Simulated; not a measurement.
# S2 (sulfur dimer): UHSE06/STO-3G

Aim: the energy change on altering one bond length of S2 (sulfur dimer) at UHSE06/STO-3G, from 2 runs. 

The calculation is run with an electronic-structure code.

41 further runs of the same task are left out: 19 that didn't finish, 22 set aside as unsound or not needed.

**Experimental background.**

Reference works put the equilibrium bond length of gaseous S₂ at 1.889 Å [7] and, rounded, 1.89 Å [8]. The harmonic stretching constant is 725.68 cm⁻¹ for ³²S₂ [7], with 725.6 cm⁻¹ also tabulated [8]; both are harmonic constants, not observed fundamentals. For dissociation into two sulfur atoms, compilations give 102.6 kcal/mol at 298 K [4], a figure that recurs as the S–S bond energy [5], and a D₀ of 4.38 eV [6]. D₀ is counted from the lowest vibrational level to ground-state atoms. A well depth calculated without spin-orbit coupling should therefore exceed it by about 0.09 eV, half from zero-point energy and half from the spin-orbit splitting of the atoms. The compiled enthalpy of formation of the gas is 30.80 ± 0.2 kcal/mol at 0 K [1] and 31.02 kcal/mol at 298.15 K, the latter relative to rhombic sulfur [2]; a third table has 129.03 kJ/mol [3], which falls between them. These enthalpies involve the solid element as well as the molecule, so the dissociation energy is the more direct comparison for a molecular calculation.

The first ionisation energy is compiled as 9.36 eV [9] and 9.4 eV [8], while a photoelectron value of 9.38 eV is quoted from earlier work [10]. The compiled electron affinity is 1.66 eV [11]. Double ionisation was measured by electron-ion coincidence spectroscopy on an effusive vapour from heated HgS, with ion selection used to exclude mercury contamination [10]. Spectra taken at photon energies of 40.81 and 90 eV were very similar and place vertical double ionisation at 27.3 ± 0.8 eV, leading to the ¹Σg⁺ state formed by removing the two outermost πg electrons [10]. By comparison with calculations, the next two dication states were assigned as 1 ³Σu⁺, a weak shoulder with an energy of 28.8 ± 0.8 eV, and 1 ³Δu, a stronger peak near 30.0 ± 0.8 eV [10]. In the charge-separated channel, which yields S⁺ + S⁺, the most prominent feature lies at 30.9 ± 0.8 eV and was identified as 1 ³Πg [10]. The error ranges of neighbouring dication states overlap.

Sources

[1] a printed reference work, on enthalpies of formation of small gas molecules
[2] a printed reference work, on heats and free energies of formation of compounds
[3] a printed reference work, on thermochemical and exergy tables of inorganic chemicals
[4] a printed reference work, on bond dissociation energies of gaseous molecules
[5] a printed reference work, on lone pairs, electronegativity and diatomic bond energies
[6] a printed reference work, on spectroscopic constants of diatomic molecules
[7] a printed reference work, on spectroscopic constants of diatomic molecules
[8] a printed reference work, on atomic polarizabilities and spectroscopic constants of diatomic molecules
[9] a printed reference work, on ionic radii, ionisation potentials and electron affinities
[10] "An experimental and theoretical characterization of the electronic structure of doubly ionised disulfur" (2022, doi:10.1038/s41598-022-16327-8)
[11] a printed reference work, on molecular dipole moments, polarizabilities and electron affinities

The runs below aren't set against these values.

**1. Starting point**

S2: 2 atoms, total charge 0, spin state triplet. As SMILES, `S=S`. The bond length is the measured one.

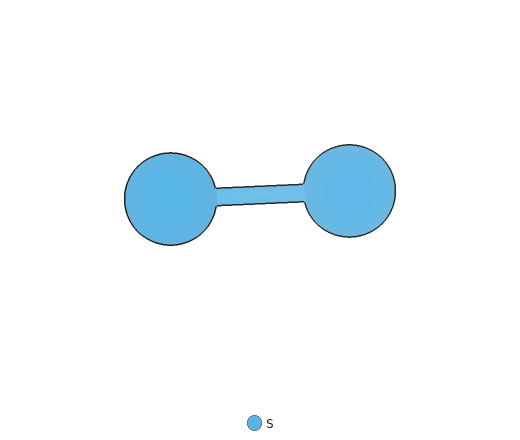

Viewed from a chosen angle; sulfur blue.

**2. A single-point energy at UHSE06/STO-3G**

Input file in.yaml:

```yaml
basis:
  gaussian: {orbitals: STO-3G}
crystal:
  periodic: [false, false, false]
  atoms:
    - symbol: S
      position_ang: [0.000000, 0.000000, 0.000000]
    - symbol: S
      position_ang: [0.000000, 0.000000, 1.889200]
magnetization: {spin_polarized: true, initial_magnetization: 2}
hamiltonian: {xc: hse06}
accuracy: high
```

The run is started by

```
$ dft run in.yaml --threads 1 --pin off --max-ram 2610MiB --events-out events.jsonl --progress --plain --runs-dir runs
```

The program printed:

```text
Warning: RAYON_NUM_THREADS=1 ignored (pool sized by the plan → 1); use --threads N
Functional definition: HSE06
  name "HSE06"
  parameter a = 0.25
  parameter omega = 0.11/bohr
  exchange = pbe_x - a*pbe_x_sr(omega) + a*exact_x_sr(omega)
  correlation = pbe_c
299 factors; integrals over basis functions are off by at most 8.3e-9 eV
47 factors; integrals over basis functions are off by at most 7.6e-10 eV
mean field evaluation 1: about -21422.3125 eV, gradient 2.6e0 eV
mean field evaluation 2: about -21422.3865 eV, gradient 3.8e-1 eV
mean field evaluation 4: about -21422.3913 eV, gradient 5.9e-2 eV
mean field evaluation 8: about -21422.3914 eV, gradient 3.5e-4 eV
mean field -21422.39135543 eV, -787.2583616935 hartree, gradient 2.0e-9 eV, S^2 2.000651; 0 other end points of the search recorded, 0 dependent functions left out
reference -21422.39135662 eV, -787.2583617375 hartree; 17, 15 occupied and 1, 3 virtual orbitals, 299 factors
Total energy: -21422.39135662 eV, -787.2583617375 hartree
```

It took 1.1 s on 1 thread of Arm Neoverse V2, shared host; peak memory 0.11 GiB.

**3. The distorted shape**

Input file input.yaml:

```yaml
basis:
  gaussian:
    orbitals: STO-3G
crystal:
  periodic: [false, false, false]
  atoms:
    - symbol: S
      position_ang: [0.000000, 0.000000, -0.472300]
    - symbol: S
      position_ang: [0.000000, 0.000000, 1.889200]
accuracy: high
hamiltonian:
  xc: {name: HSE06}
magnetization:
  spin_polarized: true
  initial_magnetization: 2
```

The run is started by

```
$ dft run input.yaml --threads 1 --pin off --max-ram 2610MiB --events-out events.jsonl --progress --plain --runs-dir runs
```

The program printed, cut to the lines that bear on the results:

```text
Warning: RAYON_NUM_THREADS=1 ignored (pool sized by the plan → 1); use --threads N
[... 6 set-up lines as earlier in the session ...]
287 factors; integrals over basis functions are off by at most 1.1e-8 eV
49 factors; integrals over basis functions are off by at most 2.1e-9 eV
mean field evaluation 1: about -21420.3973 eV, gradient 1.2e0 eV
mean field evaluation 2: about -21420.4140 eV, gradient 2.5e-1 eV
mean field evaluation 4: about -21420.4010 eV, gradient 8.1e-2 eV
mean field evaluation 8: about -21420.4011 eV, gradient 2.5e-7 eV
mean field evaluation 16: about -21420.3965 eV, gradient 7.9e-2 eV
mean field evaluation 32: about -21420.4012 eV, gradient 2.5e-8 eV
mean field -21420.40120091 eV, -787.1852248639 hartree, gradient 3.0e-8 eV, S^2 2.000352; 5 other end points of the search recorded, 0 dependent functions left out
reference -21420.40120216 eV, -787.1852249098 hartree; 17, 15 occupied and 1, 3 virtual orbitals, 287 factors
Total energy: -21420.40120216 eV, -787.1852249098 hartree
```

Run time: 4.2 s. Hardware: 1 thread of Arm Neoverse V2, shared host; peak memory 0.1 GiB.

**4. Results**

Level: UHSE06/STO-3G.

```
                                                         quantity          value
                                        first shape: total energy  -787.25836 Eh
                                                first shape: ⟨S²⟩          2.001
                                    distorted shape: total energy  -787.18522 Eh
                                            distorted shape: ⟨S²⟩          2.000
energy change with the S1–S2 bond stretched from 1.889 to 2.361 Å       1.990 eV
```

In words: With the S1–S2 bond stretched from 1.889 to 2.361 Å the energy rises by 1.99 eV (192 kJ/mol). The first shape isn't relaxed at this level, so the change isn't measured from a minimum. The minimal basis adds a large error of its own.
